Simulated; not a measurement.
# SnSe: band edges up the ladder, part 2 of 2

Aim: the gap, band edges and levels at named points of SnSe.

unnamed code; DFT PBEsol, scalar-relativistic, plane waves, PAW. Earlier steps stand in the parts before. Steps at another level of theory say so in their titles or inputs.

### 3 The run at HSE06

input.yaml

```yaml
crystal:
  lattice:
    - [11.4353140423, 0.0, 0.0]
    - [0.0, 4.1544993799, 0.0]
    - [0.0, 0.0, 4.3561237752]
  atoms:
    - { symbol: Sn, position: [0.1182569515, 0.25, 0.0937464411] }
    - { symbol: Sn, position: [0.3817430485, 0.75, 0.5937464411] }
    - { symbol: Sn, position: [0.6182569515, 0.25, 0.4062535589] }
    - { symbol: Sn, position: [0.8817430485, 0.75, 0.9062535589] }
    - { symbol: Se, position: [0.8574981419, 0.25, 0.4768905585] }
    - { symbol: Se, position: [0.6425018581, 0.75, 0.9768905585] }
    - { symbol: Se, position: [0.3574981419, 0.25, 0.0231094415] }
    - { symbol: Se, position: [0.1425018581, 0.75, 0.5231094415] }
basis:
  ecutwfc: 420
kpoints:
  mp_grid: { grid: [2, 4, 4] }
  band_path:
    path:
      - [0.0, 0.0, 0.0]
      - [0.5, 0.0, 0.0]
      - [0.5, 0.5, 0.0]
      - [0.0, 0.5, 0.0]
      - [0.0, 0.0, 0.5]
      - [0.5, 0.0, 0.5]
      - [0.5, 0.5, 0.5]
      - [0.0, 0.5, 0.5]
      - [0.0, 0.0, 0.348958]
      - [-0.036458, 0.322917, 0.0]
    npoints: 1
hamiltonian:
  xc: hse06
scf:
  occupations: { method: fixed }
  n_extra_bands: 7
output:
  eigenvalues: true
```

The run is started by

```sh
dft run input.yaml --threads 4 --pin off --max-ram 10240MiB --backend cpu --events-out ev --progress --plain --runs-dir out
```

Output:

```text
Warning: RAYON_NUM_THREADS=4 ignored (pool sized by the plan → 4); use --threads N
scf.n_extra_bands = 7 over 60 filled bands (N_el = 120.0): the run solves 67 bands
Engine: dft, x86_64-unknown-linux-gnu
Pseudopotentials: kind: paw
Pseudopotential: Sn, paw, valence charge 14, recommended cutoff 420 eV (normal), Sn.paw
Pseudopotential: Se, paw, valence charge 16, recommended cutoff 420 eV (normal), Se.paw
Functional definition: HSE06
  parameter a = 0.25
  parameter omega = 0.11/bohr
  exchange = pbe_x - a*pbe_x_sr(omega) + a*exact_x_sr(omega)
  correlation = pbe_c
davidson cushion auto → on  (no smearing: the cushion is to keep the highest requested band from converging to the state above it; pin scf.eigensolver.cushion to override)
Crystal: 8 atoms, lattice volume = 206.951 Å³
Basis set: ecut = 420 eV, 4017 PW (Γ)
Bands: 67, of which v1, the nominal top of the filled ones, is band 60 counted from 1 (59 counted from 0)
Symmetry: 8 space group operations
Space group: Pnma (ITA 62), of the structure as read, at distance tolerance 5.9e-5 Å
k-points: 18 of 32
Non-local potential: Sn, projectors of the file, l = 0: 2, l = 1: 2, l = 2: 2, l = 3: 2
Non-local potential: Se, projectors of the file, l = 0: 2, l = 1: 2, l = 2: 3, l = 3: 1
PAW form: soft (Blöchl's): semilocal exchange-correlation on the pseudo side does not see the compensation charge
PAW frozen core: Sn, regenerated for the run's functional, and the local potential with it (the file was generated under x = pbe(κ = 0.804, μ = 0.2195149727645171), c = pbe(β = 0.06672455060314922))
PAW frozen core: Se, regenerated for the run's functional, and the local potential with it (the file was generated under x = pbe(κ = 0.804, μ = 0.2195149727645171), c = pbe(β = 0.06672455060314922))
PAW one-centre angular grid: Sn, 590 points (default); XC on 64 Gauss nodes
PAW one-centre angular grid: Se, 590 points (default); XC on 64 Gauss nodes
Initial density: superposition of atomic densities (neutral atoms: chi_scale 0, normalization atom), corrected by the library's trained network
Initial wavefunctions: pseudopotential atomic-orbital guess
Functional: x = pbe(κ = 0.804, μ = 0.2195149727645171), c = pbe(β = 0.06672455060314922), warm-up for x = pbe(κ = 0.804, μ = 0.2195149727645171) + 0.25 (exact − pbe) at short range (hse, ω = 0.20786987370883472 Å⁻¹), c = pbe(β = 0.06672455060314922); HSE06 as pw.x's `hse` composes it (authors' and Libxc's form: `xc: wpbeh`)
SCF iter   1: F=—  HF=-45976.548261 eV  |F-HF|=—  |Δ(HF+E_count)|=         —  Δρ=1.42e-3  dr2=3.91e-3  ethr=1.77e-3  ⟨swp⟩=6.6  Hψ=4791  notcnv=0
preconditioner: auto → none  [insulator: Δε(μ)=0.750 eV  Ē_g=15.964 eV  n_scr=56 (ndim 8)  ℏωp=23.1 eV  f_vac=0.001]
SCF iter   2: F=—  HF=-45976.550931 eV  |F-HF|=—  |Δ(HF+E_count)|=   2.67e-3  Δρ=6.78e-4  dr2=9.92e-4  ethr=3.26e-6  ⟨swp⟩=4.4  Hψ=4590  notcnv=0  defer=1
SCF iter   3: F=—  HF=-45976.551047 eV  |F-HF|=—  |Δ(HF+E_count)|=   1.16e-4  Δρ=3.61e-4  dr2=2.22e-4  ethr=8.27e-7  ⟨swp⟩=4.0  Hψ=3312  notcnv=0
SCF iter   4: F=—  HF=-45976.551169 eV  |F-HF|=—  |Δ(HF+E_count)|=   1.23e-4  Δρ=1.66e-4  dr2=6.33e-5  ethr=1.85e-7  ⟨swp⟩=3.3  Hψ=3016  notcnv=0
iter 5 solved again at ethr=3.46e-9 eV; its pass at ethr=5.28e-8 eV (dr2=4.16e-6 eV) is discarded
SCF iter   5: F=-45976.551193 eV  HF=-45976.551192 eV  |F-HF|=1.41e-6  |Δ(HF+E_count)|=   2.26e-5  Δρ=5.96e-5  dr2=4.35e-6  ethr=3.46e-9  ⟨swp⟩=4.0  Hψ=6341  notcnv=0
SCF 1 stopped early in 5 iterations: F = -45976.551193 eV  dr2 = 4.35e-6
Initial density: handed on by an earlier stage of this run
Initial wavefunctions: those handed on with the density
Functional: x = pbe(κ = 0.804, μ = 0.2195149727645171) + 0.25 (exact − pbe) at short range (hse, ω = 0.20786987370883472 Å⁻¹), c = pbe(β = 0.06672455060314922); HSE06 as pw.x's `hse` composes it (authors' and Libxc's form: `xc: wpbeh`)
Exchange kernel: α = 0.2500, screened, ω = 0.2079 Å⁻¹, Wigner–Seitz truncation, v(0) = 1041.7666 eV·Å³, q-mesh 2×4×4, nearest image of the exchange supercell L = 16.62 Å, pair-density grid 48×20×20, without the augmentation charges, whose exchange is taken in its separable form by FFT convolution over the k-point mesh (sized by the pseudopotential files, 80×30×30 at the most), smooth part of the exact exchange by density-matrix convolution
Frozen-core exchange: fock
SCF iter   1: F=—  HF=-45998.821676 eV  |F-HF|=—  |Δ(HF+E_count)|=         —  Δρ=5.06e-3  dr2=5.02e-2  ethr=3.62e-8  ⟨swp⟩=9.9  Hψ=7726  notcnv=0
preconditioner: auto → none  [insulator: Δε(μ)=1.081 eV  Ē_g=9.166 eV  n_scr=56 (ndim 8)  ℏωp=16.3 eV  f_vac=0.001]
SCF iter   2: F=—  HF=-45998.790865 eV  |F-HF|=—  |Δ(HF+E_count)|=   3.08e-2  Δρ=2.43e-3  dr2=1.16e-2  ethr=3.62e-8  ⟨swp⟩=6.2  Hψ=6184  notcnv=0
SCF iter   3: F=—  HF=-45998.789055 eV  |F-HF|=—  |Δ(HF+E_count)|=   1.81e-3  Δρ=8.25e-4  dr2=4.31e-3  ethr=3.62e-8  ⟨swp⟩=5.0  Hψ=5278  notcnv=0
SCF iter   4: F=—  HF=-45998.818424 eV  |F-HF|=—  |Δ(HF+E_count)|=   2.94e-2  Δρ=8.67e-4  dr2=1.49e-3  ethr=3.62e-8  ⟨swp⟩=5.2  Hψ=5438  notcnv=0
SCF iter   5: F=—  HF=-45998.817934 eV  |F-HF|=—  |Δ(HF+E_count)|=   4.90e-4  Δρ=1.40e-4  dr2=1.63e-4  ethr=3.62e-8  ⟨swp⟩=4.7  Hψ=4728  notcnv=0
SCF iter   6: F=—  HF=-45998.818626 eV  |F-HF|=—  |Δ(HF+E_count)|=   6.92e-4  Δρ=1.66e-4  dr2=7.66e-5  ethr=3.62e-8  ⟨swp⟩=4.6  Hψ=4318  notcnv=0
SCF iter   7: F=-45998.818605 eV  HF=-45998.818606 eV  |F-HF|=1.97e-7  |Δ(HF+E_count)|=   2.05e-5  Δρ=2.72e-5  dr2=5.48e-6  ethr=3.62e-8  ⟨swp⟩=3.8  Hψ=3353  notcnv=0
SCF 2 stopped early in 7 iterations: F = -45998.818605 eV  dr2 = 5.48e-6
hybrid outer 1: dexx = +3.377e-2 eV, tail = 4.07e-4 eV
Exchange kernel: α = 0.2500, screened, ω = 0.2079 Å⁻¹, Wigner–Seitz truncation, v(0) = 1041.7666 eV·Å³, q-mesh 2×4×4, nearest image of the exchange supercell L = 16.62 Å, pair-density grid 48×20×20, without the augmentation charges, whose exchange is taken in its separable form by FFT convolution over the k-point mesh (sized by the pseudopotential files, 80×30×30 at the most), smooth part of the exact exchange by density-matrix convolution
Frozen-core exchange: fock
SCF iter   1: F=—  HF=-45998.817980 eV  |F-HF|=—  |Δ(HF+E_count)|=         —  Δρ=5.71e-5  dr2=9.74e-6  ethr=1.70e-6  ⟨swp⟩=3.2  Hψ=2712  notcnv=0
preconditioner: auto → none  [insulator: Δε(μ)=1.078 eV  Ē_g=9.153 eV  n_scr=56 (ndim 8)  ℏωp=16.3 eV  f_vac=0.001]
SCF iter   2: F=—  HF=-45998.817997 eV  |F-HF|=—  |Δ(HF+E_count)|=   1.64e-5  Δρ=4.06e-5  dr2=3.71e-6  ethr=7.17e-9  ⟨swp⟩=4.9  Hψ=4843  notcnv=0
iter 3 solved again at ethr=1.15e-10 eV; its pass at ethr=2.64e-9 eV (dr2=1.38e-7 eV) is discarded
SCF iter   3: F=—  HF=-45998.817996 eV  |F-HF|=—  |Δ(HF+E_count)|=   1.00e-6  Δρ=1.43e-5  dr2=1.90e-7  ethr=1.15e-10  ⟨swp⟩=3.1  Hψ=6071  notcnv=0
SCF iter   4: F=-45998.817996 eV  HF=-45998.817996 eV  |F-HF|=2.51e-8  |Δ(HF+E_count)|=   7.27e-7  Δρ=3.11e-6  dr2=3.34e-8  ethr=1.06e-10  ⟨swp⟩=4.6  Hψ=4082  notcnv=0
SCF 3 converged in 4 iterations: F = -45998.817996 eV  dr2 = 3.34e-8
hybrid outer 2: dexx = +5.960e-6 eV, tail = 2.90e-7 eV, Δε = 2.22e-3 eV (about 1.08e-4 eV left of the loop's levels)
NSCF: frozen V_eff on 10 k-points
hybrid SCF converged: 2 outer / 11 inner (+5 warm-up), last move |dexx| = 5.96e-6 eV, tail = 2.90e-7 eV
Stability not checked: this state was not tested for a lower state beside it, because the functional holds exact exchange (a hybrid, or Hartree-Fock), whose exchange loop this test does not read (fock_operator; see scf.lower_state_search)
Free energy (F): -45998.817995 eV
Frozen-core exchange: fock
Harris-Foulkes:  -45998.817995 eV  (|F-HF|=2.51e-8)
Internal energy: -45998.817995 eV  (E = F + TS)
E sigma→0 (E₀):  -45998.817995 eV
Fermi energy:    9.078556 eV
--- Per-component energies (eV) ---
  E_band       = -2131.413422
  E_kinetic    = 1212.450283
  E_local      = -12972.048944  (includes V_loc(G=0)·N_el)
  E_nonlocal   = -2520.167058
  E_hartree    = 6880.048538
  E_xc         = -1539.894550
  E_vxc        = -625.145615  (∫ρ·V_xc dr)
  E_exx        = -417.832152  (= α·E_x^exact, valence–valence)
  E_paw        = -24189.924987  (= ΣΔE_a)
  E_vpaw       = -150.926848  (= ΣTr[D̂ρ^β])
  E_aug_tail   = -0.002398  (compensation charges beyond the density's cutoff)
  E_ewald      = -12448.198300
  E_core_change = -3.248427  (= ΣΔE_core)
  E_smearing   = -0.000000  (= −TS)
  E_closure    = -0.000000  (closes the sum)
  Σ components = -45998.817995   (vs F -45998.817995, Δ=0.00e0)
--- Band table (eV; the first three rows and the last of 18) ---
  k-point 0: bands = ["-42.1617", "-42.1616", "-42.1615", "-42.1615", "-42.1583", "-42.1583", "-42.1582", "-42.1582", "-42.1398", "-42.1397", "-42.1396", "-42.1395", "-42.1377", "-42.1376", "-42.1376", "-42.1374", "-42.1314", "-42.1313", "-42.1312", "-42.1311", "-14.3747", "-14.3548", "-14.3520", "-14.3514", "-14.3474", "-14.3450", "-14.3436", "-14.3408", "-14.3401", "-14.3345", "-14.3268", "-14.3257", "-14.3182", "-14.3155", "-14.2927", "-14.2828", "-14.2826", "-14.2741", "-14.2713", "-14.2613", "-6.2058", "-5.7756", "-5.0377", "-4.4070", "1.3008", "2.6676", "2.9940", "3.7719", "3.8253", "5.2592", "5.2660", "5.4196", "5.8460", "5.9448", "6.4532", "6.9909", "7.2630", "7.7368", "8.3344", "8.4869", "10.1565", "12.8306", "12.8450", "12.8895", "13.2059", "13.4099", "14.2002"]
  k-point 1: bands = ["-42.1616", "-42.1616", "-42.1616", "-42.1615", "-42.1583", "-42.1583", "-42.1582", "-42.1582", "-42.1397", "-42.1396", "-42.1396", "-42.1395", "-42.1377", "-42.1376", "-42.1376", "-42.1374", "-42.1313", "-42.1313", "-42.1312", "-42.1312", "-14.3704", "-14.3563", "-14.3554", "-14.3527", "-14.3499", "-14.3460", "-14.3436", "-14.3430", "-14.3339", "-14.3333", "-14.3267", "-14.3193", "-14.3192", "-14.3112", "-14.2931", "-14.2855", "-14.2814", "-14.2758", "-14.2698", "-14.2628", "-5.8980", "-5.4946", "-4.9796", "-4.4671", "0.3830", "1.6604", "1.9460", "2.8444", "3.7448", "5.6890", "5.7289", "6.2723", "6.6104", "6.7519", "6.8967", "7.4245", "7.8641", "8.0551", "8.4597", "8.8881", "10.5231", "11.0654", "11.8162", "11.9844", "12.8037", "12.9118", "13.2942"]
  k-point 2: bands = ["-42.1616", "-42.1616", "-42.1615", "-42.1615", "-42.1583", "-42.1583", "-42.1582", "-42.1582", "-42.1397", "-42.1397", "-42.1395", "-42.1395", "-42.1377", "-42.1377", "-42.1375", "-42.1375", "-42.1313", "-42.1313", "-42.1312", "-42.1312", "-14.3619", "-14.3619", "-14.3584", "-14.3584", "-14.3476", "-14.3476", "-14.3456", "-14.3456", "-14.3297", "-14.3297", "-14.3229", "-14.3229", "-14.3099", "-14.3099", "-14.2905", "-14.2905", "-14.2787", "-14.2787", "-14.2662", "-14.2662", "-5.2431", "-5.2431", "-4.8702", "-4.8702", "0.1227", "0.1227", "1.7208", "1.7208", "4.9380", "4.9380", "6.7158", "6.7158", "7.1649", "7.1649", "7.4612", "7.4612", "8.4515", "8.4515", "9.0422", "9.0422", "10.8590", "10.8590", "11.0870", "11.0870", "11.3205", "11.3205", "12.2646"]
  k-point 17: bands = ["-42.1616", "-42.1616", "-42.1616", "-42.1616", "-42.1581", "-42.1581", "-42.1581", "-42.1581", "-42.1396", "-42.1396", "-42.1396", "-42.1396", "-42.1376", "-42.1376", "-42.1376", "-42.1376", "-42.1312", "-42.1312", "-42.1312", "-42.1312", "-14.3766", "-14.3766", "-14.3766", "-14.3766", "-14.3366", "-14.3366", "-14.3366", "-14.3366", "-14.3266", "-14.3266", "-14.3266", "-14.3266", "-14.2953", "-14.2953", "-14.2953", "-14.2953", "-14.2724", "-14.2724", "-14.2724", "-14.2724", "-4.6174", "-4.6174", "-4.6174", "-4.6174", "1.7965", "1.7965", "1.7965", "1.7965", "3.8241", "3.8241", "3.8241", "3.8241", "4.7871", "4.7871", "4.7871", "4.7871", "7.3271", "7.3271", "7.3271", "7.3271", "12.1509", "12.1509", "12.1509", "12.1509", "14.9482", "14.9482", "14.9482"]
```

Run time: 1.8 min. Hardware: 4 threads of AMD EPYC 9R45 (Zen 5), shared host; peak memory 5 GiB.

Levels at named points, in eV from the top of the last band filled by count:

| point | band 58 | band 59 | band 60 | band 61 | band 62 | band 63 |
| --- | --- | --- | --- | --- | --- | --- |
| Γ | -1.54 | -0.94 | -0.79 | 0.88 | 3.55 | 3.57 |
| X | -2.34 | -0.82 | -0.82 | 3.06 | 3.06 | 3.24 |
| S | -1.05 | -1.05 | -1.05 | 1.81 | 1.81 | 1.81 |
| Y | -1.14 | -0.78 | -0.78 | 1.28 | 1.28 | 1.85 |
| Z | -0.83 | -0.24 | -0.24 | 1.58 | 1.58 | 1.81 |
| U | -0.55 | -0.20 | -0.20 | 1.49 | 1.49 | 1.87 |
| R | -1.95 | -1.95 | -1.95 | 2.87 | 2.87 | 2.87 |
| T | -2.79 | -1.86 | -1.86 | 3.14 | 3.14 | 3.58 |
| top* | -0.86 | -0.36 | 0.00 | 1.19 | 1.76 | 1.77 |
| bottom* | -1.01 | -1.01 | -0.06 | 0.83 | 1.69 | 2.18 |

* Points where the relaxation's level has its edges, typed into the path; another level's edges can lie beside them.

### 4 The ladder

| level | k mesh | gap (eV) | least direct gap (eV) | top at | bottom at | CPU time (s) |
| --- | --- | --- | --- | --- | --- | --- |
| PBEsol on the hybrid's mesh | 2×4×4 | 0.36 | 0.46 | (0.00, 0.00, 0.35) | (-0.04, 0.32, 0.00) | 10 |
| HSE06 | 2×4×4 | 0.83 | 0.89 | (0.00, 0.00, 0.35) | (-0.04, 0.32, 0.00) | 400 |

Gaps are by band count over the mesh and the named points; a gap of 0 means that the bands overlap or touch.

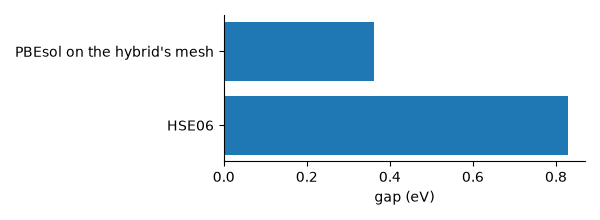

The gap at each level.

### 5 Summary of results

This closing draws on all 2 parts.

| quantity | value |
| --- | --- |
| gap, HSE06 | 0.83 eV, indirect |

At HSE06 the gap is 0.83 eV, from (0.00, 0.00, 0.35) to (-0.04, 0.32, 0.00). A measured gap of SnSe is 0.89 eV (indirect; 300 K; “Linear dichroism of the optical properties of SnS and SnSe van der Waals crystals”, 2024, arxiv:2409.17412); the calculated 0.83 eV misses it by -0.06 eV. 2 values of this kind are on record (0.89 to 0.99 eV); this one was drawn at random. That is HSE06, the nearest rung, at the geometry relaxed with PBEsol, without temperature or excitons.
